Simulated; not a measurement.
# Sn: freezing in a mode, part 2 of 2

Aim: for Sn, trace the energy along mode 6.

DFT PBE, scalar-relativistic, plane waves, PAW. Earlier steps stand in the parts before.

### 7 At x = -0.060 Å

input.yaml reads:

```yaml
crystal:
  lattice:
    - [0.0, -3.3281477805, -3.3281477805]
    - [0.0, 3.3281477805, -3.3281477805]
    - [6.6562955611, 0.0, 0.0]
  atoms:
    - { symbol: Sn, position: [0.5, 0.5, 0.0090140228] }
    - { symbol: Sn, position: [0.0, 0.0, 0.4909859772] }
    - { symbol: Sn, position: [1.0, 0.5, 0.25] }
    - { symbol: Sn, position: [0.5, 0.0, 0.75] }
basis:
  ecutwfc: 420
kpoints:
  mp_grid: { grid: [14, 14, 10] }
hamiltonian:
  xc: pbe
scf:
  occupations: { method: gaussian, width: 0.15 }
output:
  forces: true
  stress: true
  eigenvalues: true
  write_density: true
  write_potential: true
  elf: true
  volumetric_format: npy
```

The run is started by

```
$ dft run input.yaml --threads 2 --pin off --max-ram 5120MiB --backend cpu --events-out ev --progress --plain --runs-dir out
```

The log of the run (excerpt; [...] marks lines left out):

```text
[...]
SCF converged after 8 iterations
Free energy (F): -24096.821318 eV
[...]
E sigma→0 (E₀):  -24096.819370 eV
Entropy (-TS):   -0.003897 eV (-0.974 meV/atom)
Fermi energy:    6.907882 eV
[...]
--- Forces (eV/Å), atoms counted from 1 ---
  atom   1  Sn    -0.51544223     0.00000000     0.00000000
  atom   2  Sn     0.51544223     0.00000000     0.00000000
  atom   3  Sn    -0.00000000    -0.00000000    -0.00000000
  atom   4  Sn     0.00000000     0.00000000    -0.00000000
[...]
--- Stress (GPa, compression-positive) ---
       -0.017718       0.000000      -0.000000
        0.000000       0.062720      -0.000000
       -0.000000      -0.000000       0.062720
  P = ⅓ Tr σ = 0.0359 GPa (0.359 kbar)
--- Band table (eV; the first three rows and the last of 216) ---
[...]
```

Wall time 1.8 min (2 threads of Intel Xeon at 2.50GHz (Skylake/Cascade Lake), shared host); peak memory 0.95 GiB.

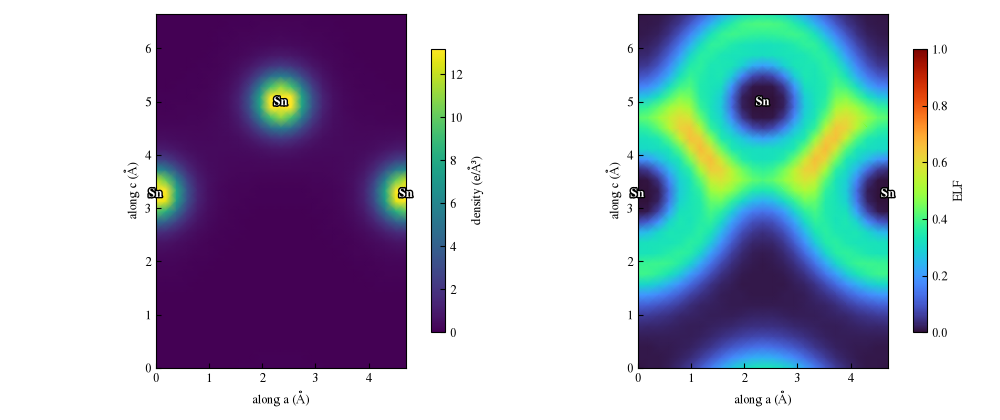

Density (left) and ELF (right) in a lattice plane of the grid's cell (edges 4.71 and 6.66 Å, at 0.000 of the third edge), which holds Sn. Only atoms in the plane are labelled; the density scale stops at 13.17 e/Å³. Both are smooth fields of the valence electrons: close to the nuclei they are not physical.

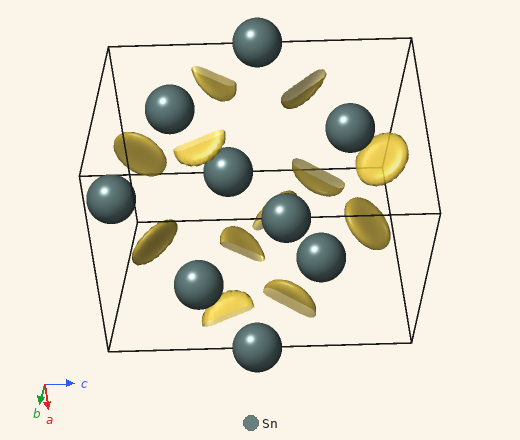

Surface of ELF = 0.61, drawn in one cell.

Outside the cores ELF peaks at 0.67 on the Sn–Sn line, 1.4 Å from Sn.

### 8 At x = 0.030 Å

input.yaml, as its differences from that of step 7:

```diff
@@ -6,4 +6,4 @@
   atoms:
-    - { symbol: Sn, position: [0.5, 0.5, 0.0090140228] }
-    - { symbol: Sn, position: [0.0, 0.0, 0.4909859772] }
+    - { symbol: Sn, position: [0.5, 0.5, -0.0045070114] }
+    - { symbol: Sn, position: [0.0, 0.0, 0.5045070114] }
     - { symbol: Sn, position: [1.0, 0.5, 0.25] }
@@ -22,5 +22 @@
   eigenvalues: true
-  write_density: true
-  write_potential: true
-  elf: true
-  volumetric_format: npy
```

The run is started by

```
$ dft run input.yaml --threads 2 --pin off --max-ram 5120MiB --backend cpu --events-out ev --progress --plain --runs-dir out
```

The log of the run (excerpt; [...] marks lines left out):

```text
Warning: RAYON_NUM_THREADS=2 ignored (pool sized by the plan → 2); use --threads N
[...]
[... 3 set-up lines as earlier in the session ...]
[...]
Crystal: 4 atoms, lattice volume = 147.458 Å³
Basis set: ecut = 420 eV, 2887 PW (Γ), exchange–correlation on 64×64×90 points (8 copies of the dense FFT grid, shifted against one another)
Bands: 34, of which v1, the nominal top of the filled ones, is band 28 counted from 1 (27 counted from 0)
[... 2 set-up lines as earlier in the session ...]
k-points: 216 of 1960 (time reversal used)
[...]
SCF iter   1: F=—  HF=-24096.846721 eV  |F-HF|=—  |Δ(HF+E_count)|=         —  Δρ=8.54e-4  dr2=2.15e-3  ethr=1.77e-3  ⟨swp⟩=6.3  Hψ=31143  notcnv=0
[...]
SCF iter   7: F=-24096.844531 eV  HF=-24096.844531 eV  |F-HF|=2.67e-8  |Δ(HF+E_count)|=   3.89e-7  Δρ=6.80e-6  dr2=7.03e-8  ethr=1.79e-10  ⟨swp⟩=9.7  Hψ=34297  notcnv=0
[...]
SCF converged after 7 iterations
Free energy (F): -24096.844531 eV
[...]
E sigma→0 (E₀):  -24096.842614 eV
Entropy (-TS):   -0.003834 eV (-0.959 meV/atom)
Fermi energy:    6.906674 eV
[...]
--- Forces (eV/Å), atoms counted from 1 ---
  atom   1  Sn     0.25814795     0.00000000     0.00000000
  atom   2  Sn    -0.25814795     0.00000000     0.00000000
  atom   3  Sn     0.00000000    -0.00000000    -0.00000000
  atom   4  Sn    -0.00000000    -0.00000000    -0.00000000
[...]
--- Stress (GPa, compression-positive) ---
       -0.024294       0.000000      -0.000000
        0.000000      -0.003723       0.000000
       -0.000000       0.000000      -0.003723
  P = ⅓ Tr σ = -0.0106 GPa (-0.106 kbar)
--- Band table (eV; the first three rows and the last of 216) ---
[...]
```

Wall time 74 s (2 threads of Intel Xeon at 2.50GHz (Skylake/Cascade Lake), shared host); peak memory 0.95 GiB.

### 9 x = 0.105 Å

input.yaml, as its differences from that of step 8:

```diff
@@ -6,4 +6,4 @@
   atoms:
-    - { symbol: Sn, position: [0.5, 0.5, -0.0045070114] }
-    - { symbol: Sn, position: [0.0, 0.0, 0.5045070114] }
+    - { symbol: Sn, position: [0.5, 0.5, -0.0157745399] }
+    - { symbol: Sn, position: [0.0, 0.0, 0.5157745399] }
     - { symbol: Sn, position: [1.0, 0.5, 0.25] }
@@ -22 +22,5 @@
   eigenvalues: true
+  write_density: true
+  write_potential: true
+  elf: true
+  volumetric_format: npy
```

The run is started by

```
$ dft run input.yaml --threads 2 --pin off --max-ram 5120MiB --backend cpu --events-out ev --progress --plain --runs-dir out
```

The log of the run (excerpt; [...] marks lines left out):

```text
Warning: RAYON_NUM_THREADS=2 ignored (pool sized by the plan → 2); use --threads N
[...]
[... 3 set-up lines as earlier in the session ...]
[...]
Crystal: 4 atoms, lattice volume = 147.458 Å³
Basis set: ecut = 420 eV, 2887 PW (Γ), exchange–correlation on 64×64×90 points (8 copies of the dense FFT grid, shifted against one another)
Bands: 34, of which v1, the nominal top of the filled ones, is band 28 counted from 1 (27 counted from 0)
[... 2 set-up lines as earlier in the session ...]
k-points: 216 of 1960 (time reversal used)
[...]
SCF iter   1: F=—  HF=-24096.760096 eV  |F-HF|=—  |Δ(HF+E_count)|=         —  Δρ=9.50e-4  dr2=3.64e-3  ethr=1.77e-3  ⟨swp⟩=6.4  Hψ=31386  notcnv=0
[...]
SCF iter   8: F=-24096.757674 eV  HF=-24096.757674 eV  |F-HF|=9.90e-9  |Δ(HF+E_count)|=   1.17e-7  Δρ=4.91e-6  dr2=8.54e-8  ethr=1.79e-10  ⟨swp⟩=12.2  Hψ=55030  notcnv=0
[...]
SCF converged after 8 iterations
Free energy (F): -24096.757674 eV
[...]
E sigma→0 (E₀):  -24096.755644 eV
Entropy (-TS):   -0.004060 eV (-1.015 meV/atom)
Fermi energy:    6.911179 eV
[...]
--- Forces (eV/Å), atoms counted from 1 ---
  atom   1  Sn     0.89802764     0.00000000     0.00000000
  atom   2  Sn    -0.89802764     0.00000000     0.00000000
  atom   3  Sn     0.00000000    -0.00000000    -0.00000000
  atom   4  Sn     0.00000000    -0.00000000    -0.00000000
[...]
--- Stress (GPa, compression-positive) ---
       -0.000518       0.000000      -0.000000
        0.000000       0.244989      -0.000000
       -0.000000      -0.000000       0.244989
  P = ⅓ Tr σ = 0.1632 GPa (1.632 kbar)
--- Band table (eV; the first three rows and the last of 216) ---
[...]
```

Wall time 1.7 min (2 threads of Intel Xeon at 2.50GHz (Skylake/Cascade Lake), shared host); peak memory 0.95 GiB.

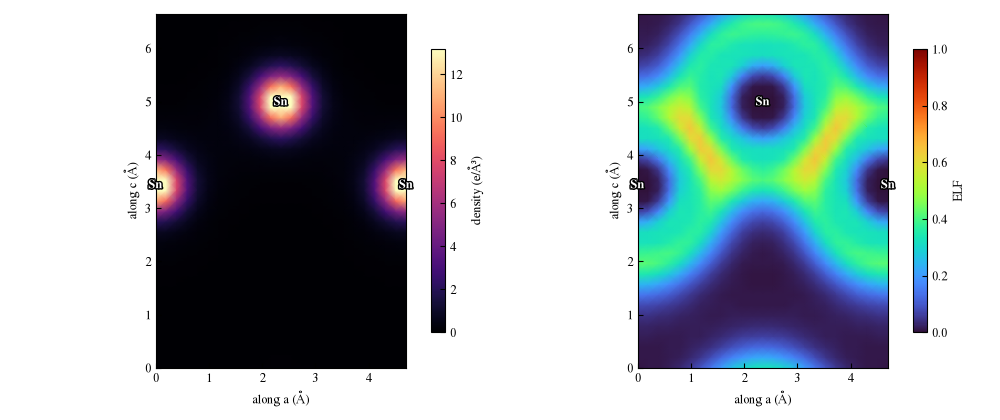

Density (left) and ELF (right) in a lattice plane of the grid's cell (edges 4.71 and 6.66 Å, at 0.000 of the third edge), which holds Sn. Only atoms in the plane are labelled; the density scale stops at 13.18 e/Å³. Both are smooth fields of the valence electrons: close to the nuclei they are not physical.

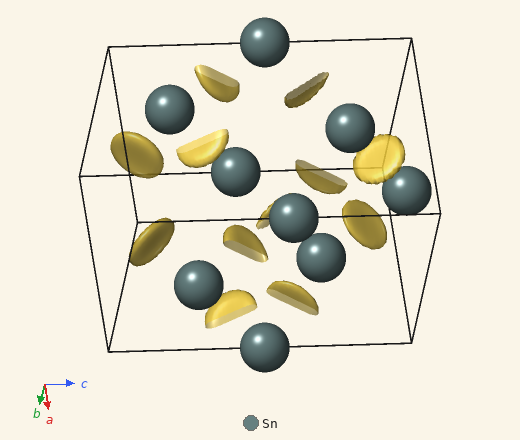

Surface of ELF = 0.61, drawn in one cell.

Outside the cores ELF peaks at 0.67 on the Sn–Sn line, 1.5 Å from Sn.

### 10 The scan collected

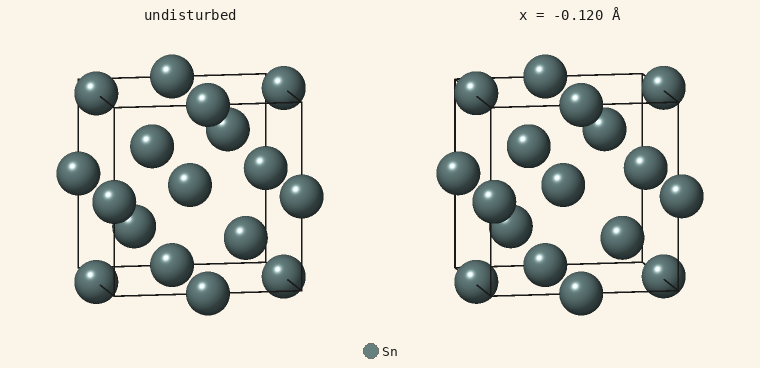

The undisturbed cell and the costliest point of the scan, at one scale, with neighbouring cells.

The scan, with free energies counted from the undisturbed cell:

```
 x (Å)  ΔE (meV/cell)  force along the mode (eV/Å)  pressure (GPa)
-0.120          123.4                        2.048             0.2
-0.060           31.0                        1.031             0.0
 0.000            0.0                        0.000             0.0
 0.030            7.7                       -0.516             0.0
 0.090           69.6                       -1.542             0.1
 0.105           94.6                       -1.796             0.2
```

Not run, since symmetry makes them alike: 0.120 repeats -0.120, -0.090 repeats 0.090, 0.060 repeats -0.060, -0.030 repeats 0.030. Energy, pressure and gap are the same there.

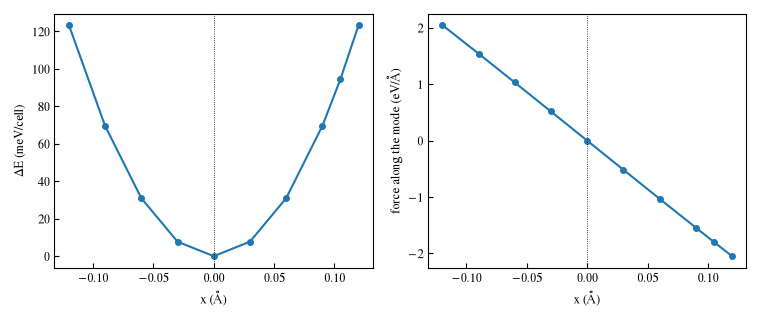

ΔE and force along the mode along the scan; points alike by symmetry are filled in.

### 11 Results

What follows sums up all 2 parts.

```
                                                   quantity         value
                            harmonic wavenumber of the mode      140 cm⁻¹
         the same from the force at an amplitude of 0.030 Å      140 cm⁻¹
step 6, run with eigensolver.kind davidson (against step 5)  0.0 meV/atom
```

In words: The force at the smallest amplitude gives 140 cm⁻¹ against 140 cm⁻¹ from the phonon run, so the curve is close to a parabola there. No sampled point lies below the undisturbed cell.
